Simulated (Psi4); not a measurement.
# CN (SMILES [C]#N): a chain of runs

We compute a structure relaxation (U-wB97X-D/3-21G), then the harmonic vibrations, then a single-point energy (UCCSD(T)/cc-pVTZ), then the excited states (TD-wB97X-D/3-21G) of CN. 

Program for the calculation: Psi4 1.11.

**What is known from experiment.**

**Q: What is the bond length?**
A: Reference works give 1.1718 Å for the gas-phase molecule in its ²Σ ground state [1, 2]. This is the equilibrium separation, derived from molecular spectroscopy [1].

**Q: Where does the C–N stretch lie?**
A: The compiled harmonic wavenumber of gaseous ¹²C¹⁴N is 2068.705 cm⁻¹ [1], the value to set beside a harmonic calculation. Anharmonicity lowers the observed fundamental by roughly 26 cm⁻¹. A gas-phase fundamental of 2046.16 cm⁻¹, quoted from earlier work [4], lies only 22.5 cm⁻¹ below the harmonic value and so appears about 4 cm⁻¹ too high. In solid argon, infrared spectra place the band at 2044.4 cm⁻¹ [3, 4], and that of ¹³CN at 2002.2 cm⁻¹ [4]. These are fundamentals of the trapped radical, which the matrix may shift slightly from the gas.

**Q: What is known of electronic excitation, ionisation and electron attachment?**
A: Laser-induced fluorescence in acetonitrile or methane/nitrogen plasmas excites the B ²Σ⁺ ← X ²Σ⁺ transition at 387 nm [7]; this is a pump wavelength, not a measured absorption maximum. The compiled first ionisation energy is 14 eV [11], a rounded value. For the electron affinity, reference works give 3.82 eV [5] and 3.862 eV [6]; the second agrees with the accepted value, while the first is older and slightly low.

**Q: How strong is the bond, and what is the enthalpy of formation?**
A: The compiled dissociation energy D₀ is 755.6 kJ/mol [10], roughly 10 kJ/mol above the value now accepted. Compiled enthalpies of formation of the gas are 423 ± 4 kJ/mol [8] and, at 0 K, 456 ± 12 kJ/mol [9]. Both are old values, lying on either side of the roughly 440 kJ/mol now accepted, and the difference between them is far too large to come from temperature. None of these three energies is suited to a fine test.

Sources

[1] a printed reference work, on spectroscopic constants of diatomic molecules
[2] a printed reference work, on bond properties of heteronuclear diatomic molecules
[3] "Cyanides, Isocyanides, and Hydrides of Zn, Cd and Hg from Metal Atom and HCN Reactions: Matrix Infrared Spectra and Electronic Structure Calculations" (2021, doi:10.1002/cphc.202100011)
[4] "(Noble Gas) n ‐NC+ Molecular Ions in Noble Gas Matrices: Matrix Infrared Spectra and Electronic Structure Calculations" (2021, doi:10.1002/chem.202103142)
[5] a printed reference work, on molecular dipole moments, polarizabilities and electron affinities
[6] a printed reference work, on electron affinities and ionization of atoms and molecules
[7] a printed reference work, on laser-induced fluorescence detection of plasma species
[8] a printed reference work, on thermochemical and electrochemical data tables
[9] a printed reference work, on standard thermodynamic properties of substances
[10] a printed reference work, on spatial-energy parameters and molecular dissociation energies
[11] a printed reference work, on molecular orbital description of homonuclear diatomic molecules

This is context; the session makes no direct comparison.

**1. The system as given**

The species is CN (2 atoms), meant as a doublet with charge 0. As SMILES, `[C]#N`. All atoms were displaced at random from a relaxed shape. The run starts from this shape.

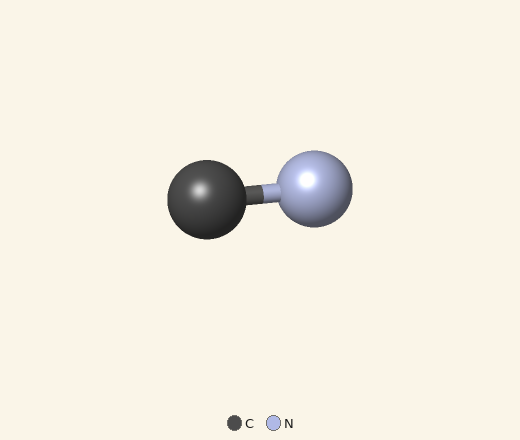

Viewed from a chosen angle; carbon dark grey, nitrogen light blue.

**2. A geometry optimisation at U-wB97X-D/3-21G (density fitting) (run 1)**

Contents of cn.xyz:

```xyz
2
CN
C      0.532671    -0.116817     0.284914
N     -0.499568     0.185823    -0.188829
```

Contents of calc.py:

```python
import psi4

psi4.set_memory(1600000000)
psi4.set_num_threads(1)
psi4.core.set_output_file('psi4.out', False)

with open('cn.xyz') as f:
    atoms = ''.join(f.readlines()[2:])
geom = psi4.geometry('0 2\n' + atoms + '')

options = {'basis': '3-21G', 'reference': 'uks', 'geom_maxiter': 60}
psi4.set_options(options)

E = psi4.optimize("wb97x-d")
print(f'total energy {E:.8f} hartree = {E * 27.211386:.5f} eV')
geom.save_xyz_file('final.xyz', False)
for k, v in sorted(psi4.core.scalar_variables().items()):
    print(f'{k:45s} {v:18.10f}')
```

On the command line:

```bash
$ python calc.py
```

psi4.out:

```text
[...]
  Running in c2v symmetry.
[...]
  Nuclear repulsion =   18.909000486726882
[...]
  Multiplicity = 2
[...]
  Nalpha       = 7
  Nbeta        = 6
[...]
    Number of basis functions: 18
[...]
   @DF-UKS iter   1:   -92.08174929834415   -6.25300e-01   3.55347e-02 DIIS/ADIIS
[...]
   @DF-UKS iter  10:   -92.15478670188412    7.10543e-14   1.55332e-09 DIIS
[...]
   @S^2 Observed:                7.624753927E-01
[...]
  @DF-UKS Final Energy:   -92.15478670188412
   => Energetics <=
    Nuclear Repulsion Energy =             18.8760537938521722
    One-Electron Energy =                -161.1299719295676312
    Two-Electron Energy =                  58.4953273446804261
    DFT Exchange-Correlation Energy =      -8.3961950430239103
    Empirical Dispersion Energy =          -0.0000008678251796
    VV10 Nonlocal Energy =                  0.0000000000000000
    Total Energy =                        -92.1547867018841202
[...]
  -Total Gradient:
     Atom            X                  Y                   Z
    ------   -----------------  -----------------  -----------------
       1       -0.000000000000     0.000000000000     0.000230065875
       2       -0.000000000000     0.000000000000     0.000779765060
[...]
    Final optimized geometry and variables:
    Molecular point group: c2v
    Full point group: C_inf_v
    Geometry (in Angstrom), charge = 0, multiplicity = 2:
    C            0.000000000000    -0.000000000000     0.634071026556
    N            0.000000000000     0.000000000000    -0.543370142603
```

On the terminal:

```text
Some dependencies such as QCElemental have not yet finished migration to pydantic v2. If issues are encountered please downgrade pydantic or upgrade QCElemental as appropriate
Optimizer: Optimization complete!
total energy -92.15478670 hartree = -2507.65947 eV
CURRENT ENERGY                                    -92.1547867019
CURRENT REFERENCE ENERGY                          -92.1547867019
DD SOLVATION ENERGY                                 0.0000000000
DFT FUNCTIONAL TOTAL ENERGY                       -92.1547858341
DFT TOTAL ENERGY                                  -92.1547867019
DFT VV10 ENERGY                                     0.0000000000
DFT XC ENERGY                                      -8.3961950430
DISPERSION CORRECTION ENERGY                       -0.0000008678
GRID ELECTRONS ALPHA                                6.9999994186
GRID ELECTRONS BETA                                 5.9999993986
GRID ELECTRONS TOTAL                               12.9999988172
NUCLEAR REPULSION ENERGY                           18.8760537939
ONE-ELECTRON ENERGY                              -161.1299719296
OPTIMIZATION ITERATIONS                             2.0000000000
PCM POLARIZATION ENERGY                             0.0000000000
PE ENERGY                                           0.0000000000
SCF ITERATION ENERGY                              -92.1547867019
SCF ITERATIONS                                     10.0000000000
SCF TOTAL ENERGY                                  -92.1547867019
TWO-ELECTRON ENERGY                                58.4953273447
WB97X-D DISPERSION CORRECTION ENERGY               -0.0000008678
XC GRID RADIAL POINTS                              75.0000000000
XC GRID SPHERICAL POINTS                          302.0000000000
XC GRID TOTAL POINTS                            41877.0000000000
```

Run time: 2.8 s. Hardware: 1 thread of Intel Xeon 6975P-C (Granite Rapids), shared host; peak memory 0.24 GiB.

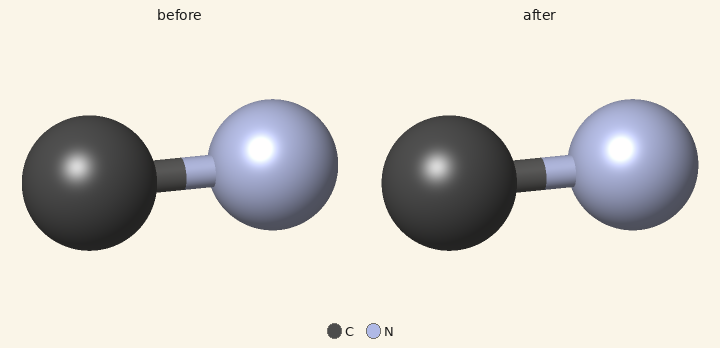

Before and after, at one scale.

After the run. Bond lengths: C1–N2 1.177 Å.

**3. The harmonic vibrations at U-wB97X-D/3-21G (density fitting) (run 2)**

Contents of job.in:

```
memory 1600 mb

molecule system {
  0 2
  C      1.00843534    -0.22128882     0.53925036
  N     -0.94561706     0.35161567    -0.35755697
  units au
  symmetry c1
}

set basis 3-21G
set reference uks
set t 400.0
set rotational_symmetry_number 1

e_tot = freq('wb97x-d')
```

On the command line:

```bash
$ psi4 -n 1 job.in job.out
```

job.out:

```text
[...]
  Running in c1 symmetry.
[...]
  Nuclear repulsion =   18.876063772710634
[...]
  Multiplicity = 2
[...]
  Nalpha       = 7
  Nbeta        = 6
[...]
    Number of basis functions: 18
[...]
   @DF-UKS iter   1:   -92.08180111585546   -6.28552e-01   2.26594e-02 DIIS/ADIIS
[...]
   @DF-UKS iter  12:   -92.15478596916006   -1.56319e-12   4.19751e-09 DIIS
[...]
   @S^2 Observed:                7.625065612E-01
[...]
  @DF-UKS Final Energy:   -92.15478596916006
   => Energetics <=
    Nuclear Repulsion Energy =             18.8593924568857858
    One-Electron Energy =                -161.0974390469338005
    Two-Electron Energy =                  58.4786483587074031
    DFT Exchange-Correlation Energy =      -8.3953868653840544
    Empirical Dispersion Energy =          -0.0000008724353957
    VV10 Nonlocal Energy =                  0.0000000000000000
    Total Energy =                        -92.1547859691600593
[...]
  -Total Gradient:
     Atom            X                  Y                   Z
    ------   -----------------  -----------------  -----------------
       1       -0.000000000000    -0.000000000000     0.002387874969
       2       -0.000000000000    -0.000000000000    -0.001384406209
[...]
  ==> Harmonic Vibrational Analysis <==
[...]
  Freq [cm^-1]                2124.0556
[...]
  IR activ [km/mol]            19.7996
[...]
  Total E_0, Enthalpy at 0 [K]                                                          -92.14994767 [Eh]
[...]
  Total H, Enthalpy at  400.00 [K]                                                      -92.14550948 [Eh]
[...]
  Total G, Gibbs energy at  400.00 [K]                                                  -92.17767660 [Eh]
[...]
```

It took 7.8 s on 1 thread of Intel Xeon 6975P-C (Granite Rapids), shared host; peak memory 0.23 GiB.

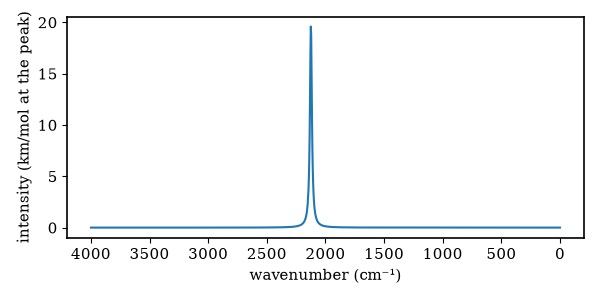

Harmonic infrared spectrum, unscaled, lines broadened by 10 cm⁻¹.

**4. A single-point energy at UCCSD(T)/cc-pVTZ (run 3)**

Contents of job.in:

```
memory 1600 MB

molecule {
  0 2
  C
  N 1 1.177441
}

set basis cc-pVTZ
set reference uhf
set scf_type pk
set freeze_core true

energy('ccsd(t)')
```

On the command line:

```bash
$ psi4 job.in job.out -n 1
```

job.out:

```text
[...]
  Running in c2v symmetry.
[...]
  Nuclear repulsion =   18.876056505710270
[...]
  Multiplicity = 2
[...]
  Nalpha       = 7
  Nbeta        = 6
[...]
    Number of basis functions: 60
[...]
   @UHF iter   1:   -92.14184743614872   -9.18056e-01   1.18024e-02 DIIS/ADIIS
[...]
   @UHF iter  17:   -92.23425695326894   -8.66862e-13   5.67048e-09 DIIS
[...]
   @S^2 Observed:                1.179062639E+00
[...]
  @UHF Final Energy:   -92.23425695326894
   => Energetics <=
    Nuclear Repulsion Energy =             18.8760565057102703
    One-Electron Energy =                -161.7952275462251919
    Two-Electron Energy =                  50.6849140872459856
    Total Energy =                        -92.2342569532689396
  UHF NO Occupations:
  HONO-2 :    1 B1 1.8875602
  HONO-1 :    1 B2 1.8875602
[...]
 Multipole Moments:
 ------------------------------------------------------------------------------------
     Multipole            Electronic (a.u.)      Nuclear  (a.u.)        Total (a.u.)
 ------------------------------------------------------------------------------------
 L = 1.  Multiply by 2.5417464519 to convert [e a0] to [Debye]
 Dipole X            :          0.0000000            0.0000000            0.0000000
 Dipole Y            :          0.0000000            0.0000000            0.0000000
 Dipole Z            :         -0.8397519           -0.0015782           -0.8413301
 Magnitude           :                                                    0.8413301
[...]
      * MP2 total energy                      =  -92.507658266178609
[...]
      * CCSD total energy                     =  -92.547069517658770
[...]
      * CCSD(T) total energy                     =  -92.565701362932813
[...]
```

It took 2.5 s on 1 thread of Intel Xeon 6975P-C (Granite Rapids), shared host; peak memory 0.24 GiB.

**5. The excited states at TD-wB97X-D/3-21G (density fitting, save jk yes) (run 4)**

Contents of job.inp:

```
memory 1600 mb

molecule geom {
  0 2
  C      0.533641    -0.117101     0.285359
  N     -0.500399     0.186067    -0.189211
  units angstrom
  symmetry c1
}

set {
  basis 3-21G
  reference uks
  save_jk true
}

from psi4.driver.procrouting.response.scf_response import tdscf_excitations
e, wfn = energy("wb97x-d", return_wfn=True)
states = tdscf_excitations(wfn, states=6, tda=False)
print_variables()
```

On the command line:

```bash
$ psi4 -n 1 job.inp job.out
```

job.out:

```text
[...]
  Running in c1 symmetry.
[...]
  Nuclear repulsion =   18.876063761111062
[...]
  Multiplicity = 2
[...]
  Nalpha       = 7
  Nbeta        = 6
[...]
    Number of basis functions: 18
[...]
   @DF-UKS iter   1:   -92.08180118734150   -6.28552e-01   2.26594e-02 DIIS/ADIIS
[...]
   @DF-UKS iter  10:   -92.15478670416086   -1.12975e-07   4.86058e-07 DIIS
[...]
   @S^2 Observed:                7.624751554E-01
[...]
  @DF-UKS Final Energy:   -92.15478670416086
   => Energetics <=
    Nuclear Repulsion Energy =             18.8760637611110624
    One-Electron Energy =                -161.1299894232506631
    Two-Electron Energy =                  58.4953349711795738
    DFT Exchange-Correlation Energy =      -8.3961951453783836
    Empirical Dispersion Energy =          -0.0000008678224301
    VV10 Nonlocal Energy =                  0.0000000000000000
    Total Energy =                        -92.1547867041608555
[...]
 Multipole Moments:
 ------------------------------------------------------------------------------------
     Multipole            Electronic (a.u.)      Nuclear  (a.u.)        Total (a.u.)
 ------------------------------------------------------------------------------------
 L = 1.  Multiply by 2.5417464519 to convert [e a0] to [Debye]
 Dipole X            :         -0.0000000            0.0000000           -0.0000000
 Dipole Y            :         -0.0000000           -0.0000000           -0.0000000
 Dipole Z            :          0.5039448            0.0015782            0.5055230
 Magnitude           :                                                    0.5055230
[...]
                                    Excitation Energy         Total Energy        Oscillator Strength             Rotatory Strength
[...]
Excited State    1 (1 A):   0.05343 au   852.70 nm f = 0.0048
[...]
```

Run time: 2.9 s. Hardware: 1 thread of Intel Xeon 6975P-C (Granite Rapids), shared host; peak memory 0.22 GiB.

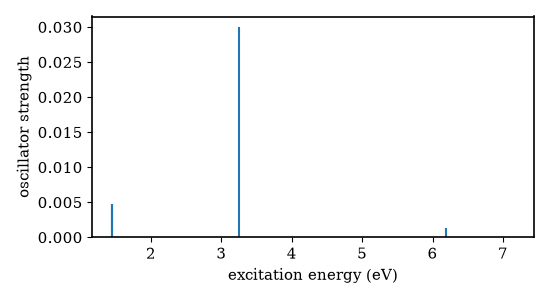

Vertical excitations as sticks.

The roots found:

| excited state | energy (eV) | strength | label |
| --- | --- | --- | --- |
| 1 | 1.454 | 0.0048 | A 1 |
| 2 | 1.454 | 0.0048 | A 1 |
| 3 | 3.247 | 0.0300 | A 1 |
| 4 | 6.196 | 0.0014 | A 1 |
| 5 | 7.149 | 0.0000 | A 1 |
| 6 | 7.150 | 0.0000 | A 1 |

**6. Outcome**

| quantity | value |
| --- | --- |
| run 1, U-wB97X-D/3-21G: total energy at the end | -92.15479 Eh |
| run 1, U-wB97X-D/3-21G: dipole moment | 1.28 D |
| run 1, U-wB97X-D/3-21G: HOMO energy (highest over α and β) | -12.63 eV |
| run 1, U-wB97X-D/3-21G: LUMO energy (lowest over α and β) | -4.25 eV |
| run 1, U-wB97X-D/3-21G: bond length | 1.177 Å |
| run 1, U-wB97X-D/3-21G: dispersion energy | 0.00 kJ/mol |
| run 1, U-wB97X-D/3-21G: ⟨S²⟩ | 0.762 |
| run 2, U-wB97X-D/3-21G: ⟨S²⟩ | 0.763 |
| run 2, U-wB97X-D/3-21G: harmonic wavenumber | 2124 cm⁻¹ |
| run 2, U-wB97X-D/3-21G: zero-point energy | 12.7 kJ/mol |
| run 2, U-wB97X-D/3-21G: ideal-gas entropy at 400 K (symmetry number 1 as used) | 50.5 cal/(mol K) |
| run 3, UCCSD(T)/cc-pVTZ: total energy | -92.56570 Eh |
| run 3, UCCSD(T)/cc-pVTZ: HOMO energy (Hartree–Fock orbitals) (highest over α and β) | -14.08 eV |
| run 3, UCCSD(T)/cc-pVTZ: LUMO energy (Hartree–Fock orbitals) (lowest over α and β) | -0.60 eV |
| run 3, UCCSD(T)/cc-pVTZ: correlation energy (2 core orbitals frozen) | -331.4 mEh |
| run 3, UCCSD(T)/cc-pVTZ: (T) correction | -18.63 mEh |
| run 3, UCCSD(T)/cc-pVTZ: ⟨S²⟩ of the reference determinant | 1.179 |
| run 3, UCCSD(T)/cc-pVTZ: T1 diagnostic | 0.130 |
| run 4, TD-wB97X-D/3-21G: ground-state or mean-field energy | -92.15479 Eh |
| run 4, TD-wB97X-D/3-21G: dipole moment (wB97X-D Kohn–Sham density) | 1.28 D |
| run 4, TD-wB97X-D/3-21G: HOMO energy (wB97X-D Kohn–Sham orbitals) (highest over α and β) | -12.63 eV |
| run 4, TD-wB97X-D/3-21G: LUMO energy (wB97X-D Kohn–Sham orbitals) (lowest over α and β) | -4.25 eV |
| run 4, TD-wB97X-D/3-21G: dispersion energy | 0.00 kJ/mol |
| run 4, TD-wB97X-D/3-21G: ⟨S²⟩ of the reference determinant | 0.762 |
| run 4, TD-wB97X-D/3-21G: lowest excitation energy | 1.45 eV |

In words: The optimisation (run 1, U-wB97X-D/3-21G) took 2 steps and changed the energy by -0.000 eV. The one mode (run 2, U-wB97X-D/3-21G) is real, so the shape is a minimum at this level. ⟨S²⟩ (run 3, UCCSD(T)/cc-pVTZ) is 1.18 where a pure doublet has 0.75: the reference is spin-contaminated. The T1 diagnostic (run 3, UCCSD(T)/cc-pVTZ) of 0.130 is above the customary mark for such species, so a single reference may not serve. The triples (run 3, UCCSD(T)/cc-pVTZ) make up 5.6 % of the correlation energy. The brightest of the 6 transitions from the ground state lies at 3.25 eV (382 nm, f = 0.030); the lowest, at 1.45 eV, has f = 0.005.
